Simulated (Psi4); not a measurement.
**One shape, several levels: C4H8 (isobutene)**

Wanted: a comparison of 4 runs (B3LYP/6-31G*, M06-2X/6-31G*, PBE0/6-31G*, wB97X/6-31G*) of C4H8 (isobutene). 

Program for the calculation: Psi4 1.11.

1 further run of the same task is left out (set aside as unsound or not needed).

**What is known from experiment.**

Isobutene, C₄H₈: measured properties of the free molecule

Millimetre and submillimetre absorption spectroscopy of low-pressure gas at room temperature gives the rotational constants of the main isotopologue in its ground vibrational state: A = 9133.36452 ± 0.00012 MHz, B = 8381.87456 ± 0.00012 MHz and C = 4615.97690 ± 0.00011 MHz [1]. These constants include zero-point vibrational averaging, whose effect far exceeds the quoted uncertainties; constants computed from an equilibrium geometry would normally be slightly larger.

Gas-phase infrared spectroscopy, quoted from earlier work, places the A₁ fundamental ν₄ at 1661.1 cm⁻¹ [1]. For ν₁₉ (B₁) and ν₂₂ (B₂), the middle of three band features lies at 889.7 and 3086.0 cm⁻¹ respectively [1]. The B₁ and B₂ labels exchange if the molecular axes are chosen differently. All three are anharmonic fundamentals; for the C–H stretch ν₂₂, the harmonic frequency is higher by roughly 100 cm⁻¹ or more.

Two kinds of spectroscopy give the barrier to methyl internal rotation, both quoted from earlier work. Torsional vibrations in the gas phase lead to an effective barrier of 728 ± 3 cm⁻¹, or about 2.1 kcal/mol, while a microwave study gives 2.21 kcal/mol; the source regards the two as similar, and reports a higher barrier from the solid [1]. The gas-phase difference may come from the models used to extract the barrier. An old compiled value is 9.2 kJ/mol [7], close to the microwave result.

Compiled thermochemical data give an ideal-gas formation enthalpy of −17.9 kJ/mol at 298 K [2]. An older compilation has −3.343 kcal/mol [3], less negative than the modern value of about −4.0 kcal/mol. The compiled enthalpy of combustion to liquid water, −647.2 kcal/mol [8], is also old, and about 2 kcal/mol too large in magnitude.

Other compiled values are a first ionisation energy of 9.23 eV [4], a dipole moment of 0.5 debye [5] and, from proton NMR, a shift of 4.6 ppm for the olefinic =CH₂ protons [6]. They serve as general checks rather than fine tests.

Sources

[1] "Millimetre and submillimetre spectroscopy of isobutene and its detection in the molecular cloud G+0.693" (2023, arXiv:2309.17236)
[2] a printed reference work, on hydrocarbon photochemistry in outer planet atmospheres
[3] a printed reference work, on heats and free energies of formation of compounds
[4] a printed reference work, on ionisation energies of atoms and small molecules
[5] a printed reference work, on calculated versus experimental dipole moments of hydrocarbons
[6] a printed reference work, on proton NMR chemical shifts of organic compounds
[7] a printed reference work, on rotational constants, vibrational frequencies and rotation barriers of molecules
[8] a printed reference work, on heats of combustion of organic compounds

The runs below aren't set against these values.

### 1 Starting point

The species is C4H8 (12 atoms), meant as a singlet with charge 0. As SMILES, `C=C(C)C`. The C2–C4 distance was set to 1.944 Å, away from the relaxed value.

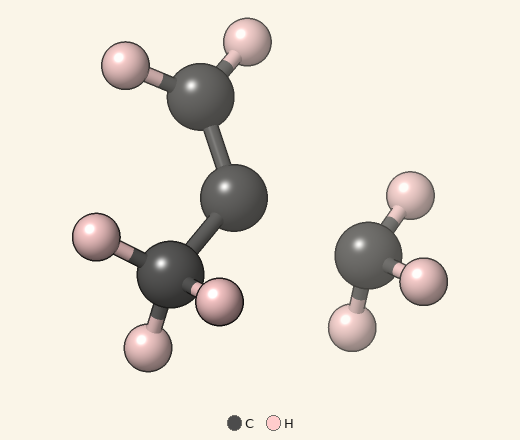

The structure, seen from a chosen angle (carbon dark grey, hydrogen pink).

### 2 Energy and forces at B3LYP/6-31G(d) (spherical functions) (run 1)

c4h8.xyz reads:

```xyz
12
C4H8
C     -0.711887     1.676319     0.084115
C     -0.217877     0.461529     0.300025
C     -0.084807    -0.110931     1.675395
C      0.379100    -0.686080    -1.151630
H     -0.803247     2.079979    -0.918355
H     -1.041867     2.306609     0.902705
H     -0.654437    -1.042071     1.765315
H     -0.436957     0.583129     2.439315
H      0.958863    -0.362871     1.891935
H     -0.178340    -1.628870    -1.155760
H      0.254300    -0.208180    -2.123920
H      1.435040    -0.949860    -1.029100
```

c4h8.py reads:

```python
import psi4

psi4.set_memory(1600000000)
psi4.set_num_threads(1)
psi4.set_output_file('c4h8.out', False)

with open('c4h8.xyz') as f:
    atoms = ''.join(f.readlines()[2:])
geom = psi4.geometry('0 1\n' + atoms + 'symmetry c1\nno_reorient\nno_com')

psi4.set_options({
    'puream': True,
    'e_convergence': 1e-09,
    'd_convergence': 1e-08,
    'scf_type': 'pk',
    'dft_radial_points': 99,
    'dft_spherical_points': 590,
})

energy_value = psi4.gradient("b3lyp/6-31G*")
print('gradient / Eh bohr^-1')
print(energy_value.np.round(6))
```

Started as:

```console
$ python c4h8.py
```

c4h8.out:

```text
[...]
  Running in c1 symmetry.
[...]
  Nuclear repulsion =  112.906156001231423
[...]
  Multiplicity = 1
[...]
  Nalpha       = 16
  Nbeta        = 16
[...]
    Number of basis functions: 72
[...]
   @RKS iter   1:  -156.84258401130251   -6.50801e-01   1.06985e-02 ADIIS/DIIS
[...]
   @RKS iter  11:  -157.17290595920142   -1.90425e-12   3.13041e-09 DIIS
[...]
  @RKS Final Energy:  -157.17290595920142
   => Energetics <=
    Nuclear Repulsion Energy =            112.9061560012314231
    One-Electron Energy =                -433.1760859339010494
    Two-Electron Energy =                 182.9937784200148485
    DFT Exchange-Correlation Energy =     -19.8967544465466126
    Empirical Dispersion Energy =           0.0000000000000000
    VV10 Nonlocal Energy =                  0.0000000000000000
    Total Energy =                       -157.1729059592014153
[...]
  -Total Gradient:
     Atom            X                  Y                   Z
    ------   -----------------  -----------------  -----------------
       1       -0.003312230251     0.004988985362     0.016180305865
       2       -0.020418887784     0.039553599707     0.047584523316
       3       -0.005294857679     0.011315920283     0.006888224675
       4        0.017532928236    -0.032749809993    -0.047736561212
       5        0.000966660912    -0.002483869634     0.000842793351
       6        0.000555801560    -0.000915879764    -0.002457245836
       7        0.001009465061     0.001844441604    -0.001513893535
       8        0.001384997301    -0.003064637341    -0.001211850697
       9       -0.001801645986     0.000655246189    -0.001729417539
      10        0.005398458665    -0.004563954700    -0.006434303424
      11        0.003606945509    -0.007902151935    -0.003582723825
      12        0.000372342107    -0.006677950656    -0.006829229475
[...]
```

On the terminal:

```text
gradient / Eh bohr^-1
[[-0.003312  0.004989  0.01618 ]
 [-0.020419  0.039554  0.047585]
 [-0.005295  0.011316  0.006888]
 [ 0.017533 -0.03275  -0.047737]
 [ 0.000967 -0.002484  0.000843]
 [ 0.000556 -0.000916 -0.002457]
 [ 0.001009  0.001844 -0.001514]
 [ 0.001385 -0.003065 -0.001212]
 [-0.001802  0.000655 -0.001729]
 [ 0.005398 -0.004564 -0.006434]
 [ 0.003607 -0.007902 -0.003583]
 [ 0.000372 -0.006678 -0.006829]]
```

Run time: 26 s. Hardware: 1 thread of Intel Xeon Platinum 8375C at 2.90GHz (Ice Lake), shared host; peak memory 0.91 GiB.

### 3 Energy and forces at M06-2X/6-31G(d) (spherical functions) (run 2)

input.dat reads:

```
memory 1.6 GB

molecule {
  0 1
  C     -0.711887     1.676319     0.084115
  C     -0.217877     0.461529     0.300025
  C     -0.084807    -0.110931     1.675395
  C      0.379100    -0.686080    -1.151630
  H     -0.803247     2.079979    -0.918355
  H     -1.041867     2.306609     0.902705
  H     -0.654437    -1.042071     1.765315
  H     -0.436957     0.583129     2.439315
  H      0.958863    -0.362871     1.891935
  H     -0.178340    -1.628870    -1.155760
  H      0.254300    -0.208180    -2.123920
  H      1.435040    -0.949860    -1.029100
  symmetry c1
}

set globals {
  reference rks
  puream true
  e_convergence 1e-09
  d_convergence 1e-08
  scf_type pk
  dft_radial_points 99
  dft_spherical_points 590
}

E, wfn = gradient("m06-2x/6-31G*", return_wfn=True)
oeprop(wfn, "WIBERG_LOWDIN_INDICES", "MULLIKEN_CHARGES", "MAYER_INDICES", title="M06-2X")
print_variables()
```

Started as:

```console
$ psi4 -n 1 input.dat output.dat
```

output.dat:

```text
[...]
  Running in c1 symmetry.
[...]
  Nuclear repulsion =  112.906156001231423
[...]
  Multiplicity = 1
[...]
  Nalpha       = 16
  Nbeta        = 16
[...]
    Number of basis functions: 72
[...]
   @RKS iter   1:  -156.87546310037683   -8.28737e-01   8.35348e-03 DIIS/ADIIS
[...]
   @RKS iter  11:  -157.07615494713059   -3.97904e-12   5.71374e-09 DIIS
[...]
  @RKS Final Energy:  -157.07615494713059
   => Energetics <=
    Nuclear Repulsion Energy =            112.9061560012314231
    One-Electron Energy =                -433.0139685624895947
    Two-Electron Energy =                 174.8476367460927463
    DFT Exchange-Correlation Energy =     -11.8159791319651628
    Empirical Dispersion Energy =           0.0000000000000000
    VV10 Nonlocal Energy =                  0.0000000000000000
    Total Energy =                       -157.0761549471305898
[...]
  -Total Gradient:
     Atom            X                  Y                   Z
    ------   -----------------  -----------------  -----------------
       1       -0.004407057664     0.007771210409     0.015262280981
       2       -0.020811079213     0.039666895574     0.051939367869
       3       -0.005494226965     0.011985307322     0.005842713963
       4        0.018818876977    -0.035118789516    -0.051411665684
       5        0.000550460061    -0.001414360941     0.000398678525
       6        0.000114736858     0.000115220516    -0.002383972491
       7        0.000483905700     0.000436408280    -0.000609099076
       8        0.001154271738    -0.002750686733     0.000044210759
       9       -0.000557094212    -0.000007698524    -0.000685332528
      10        0.005029162240    -0.005711011724    -0.006745591093
      11        0.003639186678    -0.007782234921    -0.004636293539
      12        0.001484478605    -0.007201715640    -0.007024448027
[...]
```

Run time: 49 s. Hardware: 1 thread of Intel Xeon Platinum 8375C at 2.90GHz (Ice Lake), shared host; peak memory 1.1 GiB.

Run 3 isn't shown in full; the table further down has it.

### 4 Energy and forces at wB97X/6-31G(d) (spherical functions) (run 4)

c4h8.inp reads:

```
memory 1600 mb

molecule {
  0 1
  C
  C 1 1.329051
  C 2 1.495681 1 122.16056
  C 2 1.9444 1 122.16141 3 -179.97929
  H 1 1.084543 2 121.44414 3 -179.99517
  H 1 1.084547 5 117.11165 2 -179.952
  H 3 1.095256 2 110.76982 1 121.05516
  H 3 1.090552 7 108.3979 2 123.0409
  H 3 1.095267 8 108.39722 7 -115.20271
  H 4 1.095267 2 110.76898 1 -121.04737
  H 4 1.090555 10 108.3974 2 -123.04141
  H 4 1.095264 11 108.39751 10 115.20229
  symmetry c1
}

set globals {
  puream               true
  e_convergence        1e-09
  d_convergence        1e-08
  scf_type             pk
  dft_radial_points    99
  dft_spherical_points 590
}

result = gradient('wb97x/6-31G*')
```

Started as:

```console
$ psi4 -n 1 c4h8.inp c4h8.out
```

c4h8.out:

```text
[...]
  Running in c1 symmetry.
[...]
  Nuclear repulsion =  112.906155111757698
[...]
  Multiplicity = 1
[...]
  Nalpha       = 16
  Nbeta        = 16
[...]
    Number of basis functions: 72
[...]
   @RKS iter   1:  -156.97891005423958   -1.09537e+00   6.88575e-03 DIIS/ADIIS
[...]
   @RKS iter  11:  -157.11880915751226   -1.65130e-11   7.55529e-09 DIIS
[...]
  @RKS Final Energy:  -157.11880915751226
   => Energetics <=
    Nuclear Repulsion Energy =            112.9061551117576983
    One-Electron Energy =                -433.0774308354928053
    Two-Electron Energy =                 179.6946225030346795
    DFT Exchange-Correlation Energy =     -16.6421559368118466
    Empirical Dispersion Energy =           0.0000000000000000
    VV10 Nonlocal Energy =                  0.0000000000000000
    Total Energy =                       -157.1188091575122598
[...]
  -Total Gradient:
     Atom            X                  Y                   Z
    ------   -----------------  -----------------  -----------------
       1       -0.000052142396    -0.016191613125    -0.006949385891
       2        0.000057996172    -0.062014036478    -0.037117261632
       3       -0.000003916113    -0.008130520091    -0.012032358360
       4       -0.000022809770     0.061618411365     0.033379542879
       5        0.000012098043    -0.000933757613     0.002166600441
       6        0.000021373933     0.002861166607     0.000073048269
       7       -0.001141105931     0.000784675666    -0.000690894626
       8       -0.000001049714     0.001142227738     0.003233124490
       9        0.001135977735     0.000780487371    -0.000683769345
      10       -0.002632773201     0.007592308613     0.005298749203
      11       -0.000002689239     0.004904712897     0.008018781229
      12        0.002629038164     0.007593946501     0.005298749827
[...]
```

It took 31 s on 1 thread of Intel Xeon Platinum 8375C at 2.90GHz (Ice Lake), shared host; peak memory 0.94 GiB.

### 5 The series

```
run                                level                 properties      task  energy (Eh)  dipole moment (D)  HOMO energy (eV)  LUMO energy (eV)  wall time
  1   B3LYP/6-31G* (spherical functions)                          –  gradient  -157.172906               0.45             -6.71              0.93       26 s
  2  M06-2X/6-31G* (spherical functions)  (wiberg, mulliken, mayer)  gradient  -157.076155               0.44             -8.25              2.08       49 s
  3    PBE0/6-31G* (spherical functions)                          –    energy  -156.964027               0.46             -6.99              1.12       23 s
  4   wB97X/6-31G* (spherical functions)                          –  gradient  -157.118809               0.45             -9.40              3.44       31 s
```

### 6 Results

| quantity | value |
| --- | --- |
| run 4: total energy | -157.11881 Eh |
| run 4: dipole moment | 0.45 D |
| run 4: HOMO energy | -9.40 eV |
| run 4: LUMO energy | 3.44 eV |
| run 4: HOMO–LUMO gap | 12.84 eV |
| run 4: largest force on an atom | 3.716 eV/Å |

What this shows: The dipole moment (its size) runs from 0.44 D (M06-2X/6-31G*) to 0.46 D (PBE0/6-31G*). The HOMO–LUMO gap runs from 7.64 eV (B3LYP/6-31G*) to 12.84 eV (wB97X/6-31G*). Totals of different functionals can't be ranked against each other. All runs together took 2.2 min, the longest 49 s.
